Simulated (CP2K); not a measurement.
# A workflow on SF2 (sulfur difluoride)

Wanted: the vertical excitations (HSE06/DZVP-MOLOPT-PBE0-GTH), then the excited states (HSE06/DZVP-MOLOPT-PBE0-GTH), then the vertical excitations (HSE06/DZVP-MOLOPT-PBE0-GTH), then the excited states (HSE06/DZVP-MOLOPT-PBE0-GTH) of SF2 (sulfur difluoride). The setting varied is the cutoff. 

Program for the calculation: CP2K 2026.2.

4 further runs of the same task are left out: 4 set aside as unsound or not needed.

**What is known from experiment.**

Sulfur difluoride (SF$_2$), free molecule

Sulfur difluoride is a bent triatomic molecule with a singlet ground state, $\tilde{X}\,^1A_1$ [5]. The data below refer to the gas, except for one set of vibrational frequencies measured in a matrix.

Microwave spectroscopy gives an S–F bond length of $1.5921$ Å and an F–S–F angle of $98.20^\circ$, as compiled in a reference work [2]. A second compilation lists $158.8$ pm and $98^\circ$ [1]. The two lengths differ by about $0.4$ pm, while the angles agree to the nearest degree.

The electric dipole moment is tabulated as $3.50 \times 10^{-30}$ C m [3] and as $1.05$ D [4], which are the same value to the precision quoted.

For the vibrational fundamentals of the ground state, a compilation of gas-phase spectroscopy gives $840$ cm$^{-1}$ for the symmetric stretch $\nu_1$, $357$ cm$^{-1}$ for the bend $\nu_2$ and $809$ cm$^{-1}$ for the antisymmetric stretch $\nu_3$ [7]. Later high-resolution work on the gas places $\nu_3$ a few wavenumbers higher. Compiled values for the matrix-isolated molecule are $825.4$, $357.5$ and $799.2$ cm$^{-1}$ in the same order [6]. The matrix values of the two stretches are thus lower by about $15$ and $10$ cm$^{-1}$, whereas the bend is almost unchanged. Anharmonicity puts the observed stretching fundamentals below the corresponding harmonic frequencies, by roughly $10$ cm$^{-1}$.

Three $5p$ Rydberg states have been observed by mass-selective (3+1) resonance-enhanced multiphoton ionization of $^{32}$SF$_2$, made by a pulsed discharge through SF$_6$ and argon in a molecular beam [5]. Their 0–0 band origins, given as three-photon energies above the vibrationless level of the ground state, are $71837$ cm$^{-1}$ for $\tilde{K}(5p_1)$, $72134$ cm$^{-1}$ for $\tilde{L}(5p_2)$ and $72336$ cm$^{-1}$ for $\tilde{M}(5p_3)$ [5]. These are energies between vibrational levels, and neither vertical excitation energies nor maxima of one-photon absorption. The symmetric S–F stretch, read from the band intervals of each progression, is $915$ cm$^{-1}$ in $\tilde{K}$, $912$ cm$^{-1}$ in $\tilde{L}$ and $926$ cm$^{-1}$ in $\tilde{M}$ [5]. These three frequencies describe the excited states and are to be compared with calculations on those states, not on the ground state.

Sources

[1] a printed reference work, on bonding and geometry of period 3 fluorides
[2] a printed reference work, on gas-phase molecular structures of inorganic molecules
[3] a printed reference work, on dipole and quadrupole moments of gas molecules
[4] a printed reference work, on electric dipole moments of small molecules
[5] "Observation of the 5p Rydberg states of sulfur difluoride radical by resonance-enhanced multiphoton ionization spectroscopy" (2008, arXiv:0808.1200)
[6] a printed reference work, on vibrational frequencies of triatomic metal halide molecules
[7] a printed reference work, on vibrational frequencies of triatomic metal halides

The runs below aren't set against these values.

## 1. The system as given

The species is SF2 (3 atoms), meant as a singlet with charge 0. SMILES: `FSF`. The coordinates come from a PBE0-D4/def2-TZVP relaxation.

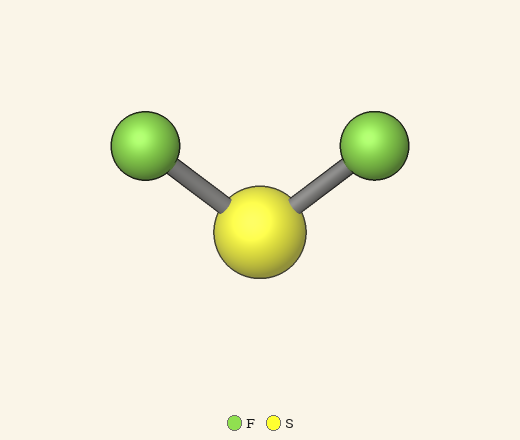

The structure, seen from a chosen angle (fluorine green, sulfur yellow).

## 2. The excited states at HSE06/DZVP-MOLOPT-PBE0-GTH (core potential, admm exchange PBEX, admm type ADMM2, dipole form LENGTH) (run 5)

The input, molecule.xyz:

```xyz
3

F      0.440140     1.116450     0.365400
S     -0.601990     0.126530    -0.315250
F      0.161840    -1.242970    -0.050150
```

The input, run.inp:

```
&GLOBAL
    PROJECT run
    RUN_TYPE ENERGY
    PRINT_LEVEL MEDIUM
&END GLOBAL
&FORCE_EVAL
    METHOD QUICKSTEP
    &DFT
        BASIS_SET_FILE_NAME BASIS_MOLOPT_UZH
        BASIS_SET_FILE_NAME BASIS_ADMM_UZH
        POTENTIAL_FILE_NAME POTENTIAL_UZH
        &QS
            METHOD GPW
            EPS_DEFAULT 1.0E-10
        &END QS
        # real-space grids
        &MGRID
            CUTOFF 350
            REL_CUTOFF 50
            NGRIDS 4
        &END MGRID
        # no periodic images
        &POISSON
            PERIODIC NONE
            POISSON_SOLVER WAVELET
        &END POISSON
        &SCF
            SCF_GUESS ATOMIC
            EPS_SCF 1.0E-06
            MAX_SCF 150
            &DIAGONALIZATION
                ALGORITHM STANDARD
            &END DIAGONALIZATION
            &MIXING
                METHOD DIRECT_P_MIXING
                ALPHA 0.4
            &END MIXING
        &END SCF
        # exchange and correlation
        &XC
            &XC_FUNCTIONAL
                &HYB_GGA_XC_HSE06
                &END HYB_GGA_XC_HSE06
            &END XC_FUNCTIONAL
            &HF
                FRACTION 0.25
                &SCREENING
                    EPS_SCHWARZ 1.0E-09
                &END SCREENING
                &INTERACTION_POTENTIAL
                    POTENTIAL_TYPE SHORTRANGE
                    OMEGA 0.11
                &END INTERACTION_POTENTIAL
                &MEMORY
                    MAX_MEMORY 1750
                &END MEMORY
            &END HF
        &END XC
        &AUXILIARY_DENSITY_MATRIX_METHOD
            ADMM_TYPE ADMM2
            EXCH_CORRECTION_FUNC PBEX
        &END AUXILIARY_DENSITY_MATRIX_METHOD
        &PRINT
            &MOMENTS
                PERIODIC F
                REFERENCE COM
                MAX_MOMENT 1
            &END MOMENTS
            &MO ON
                ENERGIES T
                OCCUPATION_NUMBERS T
                NDIGITS 6
                &EACH
                    QS_SCF 0
                &END EACH
                ADD_LAST NUMERIC
            &END MO
            &HIRSHFELD OFF
            &END HIRSHFELD
        &END PRINT
    &END DFT
    &SUBSYS
        # box in angstrom
        &CELL
            ABC 9.4 9.4 9.4
            PERIODIC NONE
        &END CELL
        &TOPOLOGY
            COORD_FILE_NAME molecule.xyz
            COORD_FILE_FORMAT XYZ
            &CENTER_COORDINATES
            &END CENTER_COORDINATES
        &END TOPOLOGY
        &KIND F
            BASIS_SET ORB DZVP-MOLOPT-PBE0-GTH-q7
            BASIS_SET AUX_FIT admm-dzp-q7
            POTENTIAL GTH-PBE0-q7
        &END KIND
        &KIND S
            BASIS_SET ORB DZVP-MOLOPT-PBE0-GTH-q6
            BASIS_SET AUX_FIT admm-dzp-q6
            POTENTIAL GTH-PBE0-q6
        &END KIND
    &END SUBSYS
    &PROPERTIES
        # excited states
        &TDDFPT
            NSTATES 4
            MAX_ITER 50
            CONVERGENCE [eV] 1.0E-04
            &DIPOLE_MOMENTS
                DIPOLE_FORM LENGTH
            &END DIPOLE_MOMENTS
        &END TDDFPT
    &END PROPERTIES
&END FORCE_EVAL
```

On the command line:

```bash
$ OMP_NUM_THREADS=2 cp2k.psmp -i run.inp > run.out 2>&1
```

Log:

```text
CP2K| version string:                                       CP2K version 2026.2
 CP2K| Input file name                                                   run.inp

 GLOBAL| Basis set file name                                    BASIS_MOLOPT_UZH
 GLOBAL| Potential file name                                       POTENTIAL_UZH
 GLOBAL| Coordinate file name                                       molecule.xyz
 GLOBAL| Method name                                                        CP2K
 GLOBAL| Project name                                                        run
 GLOBAL| Run type                                                         ENERGY
 GLOBAL| FFT library                                                       FFTW3
 GLOBAL| Diagonalization library                                       ScaLAPACK
 GLOBAL| Global print level                                               MEDIUM
 GLOBAL| Total number of message passing processes                             1
 GLOBAL| Number of threads for this process                                    2
 GLOBAL| CPU model name                                                  UNKNOWN

 CELL| Volume [angstrom^3]:                                           830.584000
 CELL| Vector a [angstrom]:       9.400     0.000     0.000   |a| =     9.400000
 CELL| Vector b [angstrom]:       0.000     9.400     0.000   |b| =     9.400000
 CELL| Vector c [angstrom]:       0.000     0.000     9.400   |c| =     9.400000
 CELL| Angle (b,c), alpha [degree]:                                    90.000000
 CELL| Angle (a,c), beta  [degree]:                                    90.000000
 CELL| Angle (a,b), gamma [degree]:                                    90.000000
 CELL| Numerically orthorhombic:                                             YES
 CELL| Periodicity                                                          NONE

 GENERATE|  Preliminary Number of Bonds generated:                             0
 GENERATE|  Achieved consistency in connectivity generation.

 DFT| Spin restricted Kohn-Sham (RKS) calculation                            RKS
 DFT| Multiplicity                                                             1
 DFT| Number of spin states                                                    1
 DFT| Charge                                                                   0
 DFT| Self-interaction correction (SIC)                                       NO
 DFT| Cutoffs: density                                              1.000000E-10
 DFT|          gradient                                             1.000000E-10
 DFT|          tau                                                  1.000000E-10
 DFT|          cutoff_smoothing_range                               0.000000E+00
 DFT| XC density smoothing                                                  NONE
 DFT| XC derivatives                                                          PW

 FUNCTIONAL| HYB_GGA_XC_HSE06:
 FUNCTIONAL| {scale=1.000, spin-unpolarized}

 QS| Method:                                                                 GPW
 QS| Density plane wave grid type                        NON-SPHERICAL FULLSPACE
 QS| Number of grid levels:                                                    4
 QS| Density cutoff [a.u.]:                                                175.0
 QS| Multi grid cutoff [a.u.]: 1) grid level                               175.0
 QS|                           2) grid level                                58.3
 QS|                           3) grid level                                19.4
 QS|                           4) grid level                                 6.5
 QS| Grid level progression factor:                                          3.0
 QS| Relative density cutoff [a.u.]:                                        25.0
 QS| Interaction thresholds: eps_pgf_orb:                                1.0E-05
 QS|                         eps_filter_matrix:                          0.0E+00
 QS|                         eps_core_charge:                            1.0E-12
 QS|                         eps_rho_gspace:                             1.0E-10
 QS|                         eps_rho_rspace:                             1.0E-10
 QS|                         eps_gvg_rspace:                             1.0E-05
 QS|                         eps_ppl:                                    1.0E-02
 QS|                         eps_ppnl:                                   1.0E-07

 ADMM| Specific ADMM type specified                                        ADMM2
 ADMM| Density matrix purification method                                   NONE
 ADMM| Orbital projection on ADMM basis
 ADMM| eps_filter                                                0.000000000
 ADMM| Exchange functional in correction term                               PBEX

 ATOMIC KIND INFORMATION

  1. Atomic kind: F                                     Number of atoms:       2

     Orbital Basis Set                                   DZVP-MOLOPT-PBE0-GTH-q7

       Number of orbital shell sets:                                           1
       Number of orbital shells:                                               5
       Number of primitive Cartesian functions:                                5
       Number of Cartesian basis functions:                                   14
       Number of spherical basis functions:                                   13
       Norm type:                                                              2

     Auxiliary Fit Basis Set                                         admm-dzp-q7

[... 140 lines left out ...]
  Step     Update method      Time    Convergence         Total energy    Change
[... 17 lines left out ...]
  *** SCF run converged in    14 steps ***
[... 8 lines left out ...]
  Core Hamiltonian energy:                                     41.73367177226587
  Hartree energy:                                              66.31779029490021
  Exchange-correlation energy:                                 -9.31767520283873
  Hartree-Fock Exchange energy:                                -2.15265196374290
[... 1 line left out ...]
  Total energy:                                               -58.54754997001853
[... 27 lines left out ...]
  Dipoles are based on the traditional operator.
  Dipole moment [Debye]
[... 20 lines left out ...]
 TDDFPT| Davidson iteration convergence                                0.367E-05
[... 22 lines left out ...]
          Step            Time         Convergence           Conv. states
[... 2 lines left out ...]
    State    Exc. energy (eV)      Convergence (eV)
[... 7 lines left out ...]
    State    Exc. energy (eV)      Convergence (eV)
[... 5 lines left out ...]
             2             3.4          5.3178E-02                      0

    State    Exc. energy (eV)      Convergence (eV)
        1       3.3779069            -3.8157E-04
        2       4.9270926            -1.8350E-03
        3       9.0300811            -1.2389E-02
        4       9.2560257            -5.1427E-01

             3             3.2          1.8899E-02                      0

    State    Exc. energy (eV)      Convergence (eV)
        1       3.3779042            -2.6518E-06
        2       4.9270798            -1.2776E-05
        3       9.0296560            -4.2502E-04
        4       9.2368481            -1.9178E-02

             4             3.2          7.0476E-04                      2

    State    Exc. energy (eV)      Convergence (eV)
        1       3.3779042            -8.8855E-09
        2       4.9270797            -1.0025E-07
        3       9.0296352            -2.0781E-05
        4       9.2357664            -1.0816E-03

             5             3.2          3.9750E-05                      3

    State    Exc. energy (eV)      Convergence (eV)
        1       3.3779042            -3.5663E-11
        2       4.9270797            -1.8737E-09
        3       9.0296341            -1.1829E-06
        4       9.2357510            -1.5436E-05

             6             3.1          5.6726E-07                      4

 -------------------------------------------------------------------------------
 -  TDDFPT run converged in 6 iteration(s)
 -------------------------------------------------------------------------------

 R-TDDFPT states of multiplicity 1
 Transition dipoles calculated using length formulation

         State    Excitation        Transition dipole (a.u.)        Oscillator
         number   energy (eV)       x           y           z     strength (a.u.)
         ------------------------------------------------------------------------
 TDDFPT|      1       3.37790  -3.5069E-05  2.8177E-04 -1.3121E-04   8.09681E-09
 TDDFPT|      2       4.92708   1.4151E-01  2.8736E-02 -2.5866E-01   1.05928E-02
 TDDFPT|      3       9.02963  -1.2498E-01  2.3459E-02 -6.6117E-02   4.54432E-03
 TDDFPT|      4       9.23575  -5.3370E-02 -4.5916E-01 -8.0912E-02   4.98292E-02

 TDDFPT : CheckSum E =   0.52297756E+00

 TDDFPT : CheckSum F =   0.51144982E-01

 -------------------------------------------------------------------------------
 -                            Excitation analysis                              -
 -------------------------------------------------------------------------------
        State             Occupied              Virtual             Excitation
        number             orbital              orbital             amplitude
 -------------------------------------------------------------------------------
             1   3.37790 eV
                                10                   11               0.999273
             2   4.92708 eV
                                10                   12              -0.993626
                                 6                   12               0.056561
             3   9.02963 eV
                                 8                   11              -0.983318
                                 9                   12              -0.136399
                                 5                   12               0.087454
                                 4                   11              -0.063723
             4   9.23575 eV
                                 9                   11              -0.826026
                                 8                   12               0.524308
                                 5                   11              -0.130794
                                10                   15              -0.115027
                                 4                   12               0.077351
 -------------------------------------------------------------------------------

 -------------------------------------------------------------------------------
 -                            Natural Orbital analysis                         -
 -------------------------------------------------------------------------------
   STATE NR.      1             3.37790 eV
     Particle-Hole state: 1   Spin:1     Eigenvalue: 0.99904   Sum Eigv: 0.99904
   STATE NR.      2             4.92708 eV
     Particle-Hole state: 1   Spin:1     Eigenvalue: 0.99527   Sum Eigv: 0.99527
   STATE NR.      3             9.02963 eV
     Particle-Hole state: 1   Spin:1     Eigenvalue: 0.97171   Sum Eigv: 0.97171
     Particle-Hole state: 2   Spin:1     Eigenvalue: 0.02671   Sum Eigv: 0.99842
   STATE NR.      4             9.23575 eV
     Particle-Hole state: 1   Spin:1     Eigenvalue: 0.70084   Sum Eigv: 0.70084
     Particle-Hole state: 2   Spin:1     Eigenvalue: 0.28289   Sum Eigv: 0.98373
 -------------------------------------------------------------------------------

 ENERGY| Total FORCE_EVAL ( QS ) energy [hartree]            -58.547549970018530

 MEMORY| Estimated peak process memory [MiB]                                1165

 -------------------------------------------------------------------------------
 ----                             MULTIGRID INFO                            ----
 -------------------------------------------------------------------------------
 count for grid        1:           4935          cutoff [a.u.]          175.00
 count for grid        2:           2978          cutoff [a.u.]           58.33
 count for grid        3:           1409          cutoff [a.u.]           19.44
 count for grid        4:            141          cutoff [a.u.]            6.48
 total gridlevel count  :           9463

 -------------------------------------------------------------------------------
 -                                                                             -
 -                                T I M I N G                                  -
 -                                                                             -
 -------------------------------------------------------------------------------
 SUBROUTINE                       CALLS  ASD         SELF TIME        TOTAL TIME
                                MAXIMUM       AVERAGE  MAXIMUM  AVERAGE  MAXIMUM
 CP2K                                 1  1.0    0.034    0.034   44.778   44.778
 qs_energies                          1  2.0    0.000    0.000   44.281   44.281
 scf_env_do_scf                       1  3.0    0.000    0.000   23.130   23.130
 scf_env_do_scf_inner_loop           14  4.0    0.001    0.001   23.130   23.130
 qs_ks_update_qs_env                 14  5.0    0.000    0.000   22.272   22.272
 rebuild_ks_matrix                   14  6.0    0.000    0.000   22.271   22.271
 qs_ks_build_kohn_sham_matrix        14  7.0    0.002    0.002   22.271   22.271
 qs_energies_properties               1  3.0    0.000    0.000   21.009   21.009
 tddfpt                               1  4.0    0.000    0.000   21.009   21.009
 tddfpt_energies                      1  5.0    0.000    0.000   21.005   21.005
 fft_wrap_pw1pw2                   1354 11.3    0.028    0.028   20.181   20.181
 fft_wrap_pw1pw2_180                889 12.4    0.234    0.234   19.571   19.571
 tddfpt_davidson_solver               1  6.0    0.001    0.001   19.383   19.383
 tddfpt_compute_Aop_evects            6  7.0    0.000    0.000   19.355   19.355
 fhxc_kernel                          6  8.0    0.002    0.002   18.796   18.796
 -------------------------------------------------------------------------------

 -------------------------------------------------------------------------------
```

Run time: 45 s. Hardware: 2 threads of Arm Neoverse V1, shared host; peak memory 1.2 GiB.

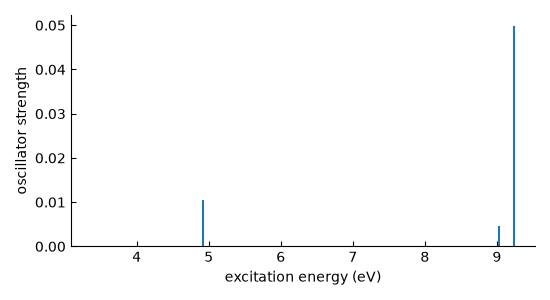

Vertical excitations as sticks.

The roots found:

| excited state | energy (eV) | strength |
| --- | --- | --- |
| 1 | 3.378 | 0.0000 |
| 2 | 4.927 | 0.0106 |
| 3 | 9.030 | 0.0045 |
| 4 | 9.236 | 0.0498 |

[end of part 1 of 4]
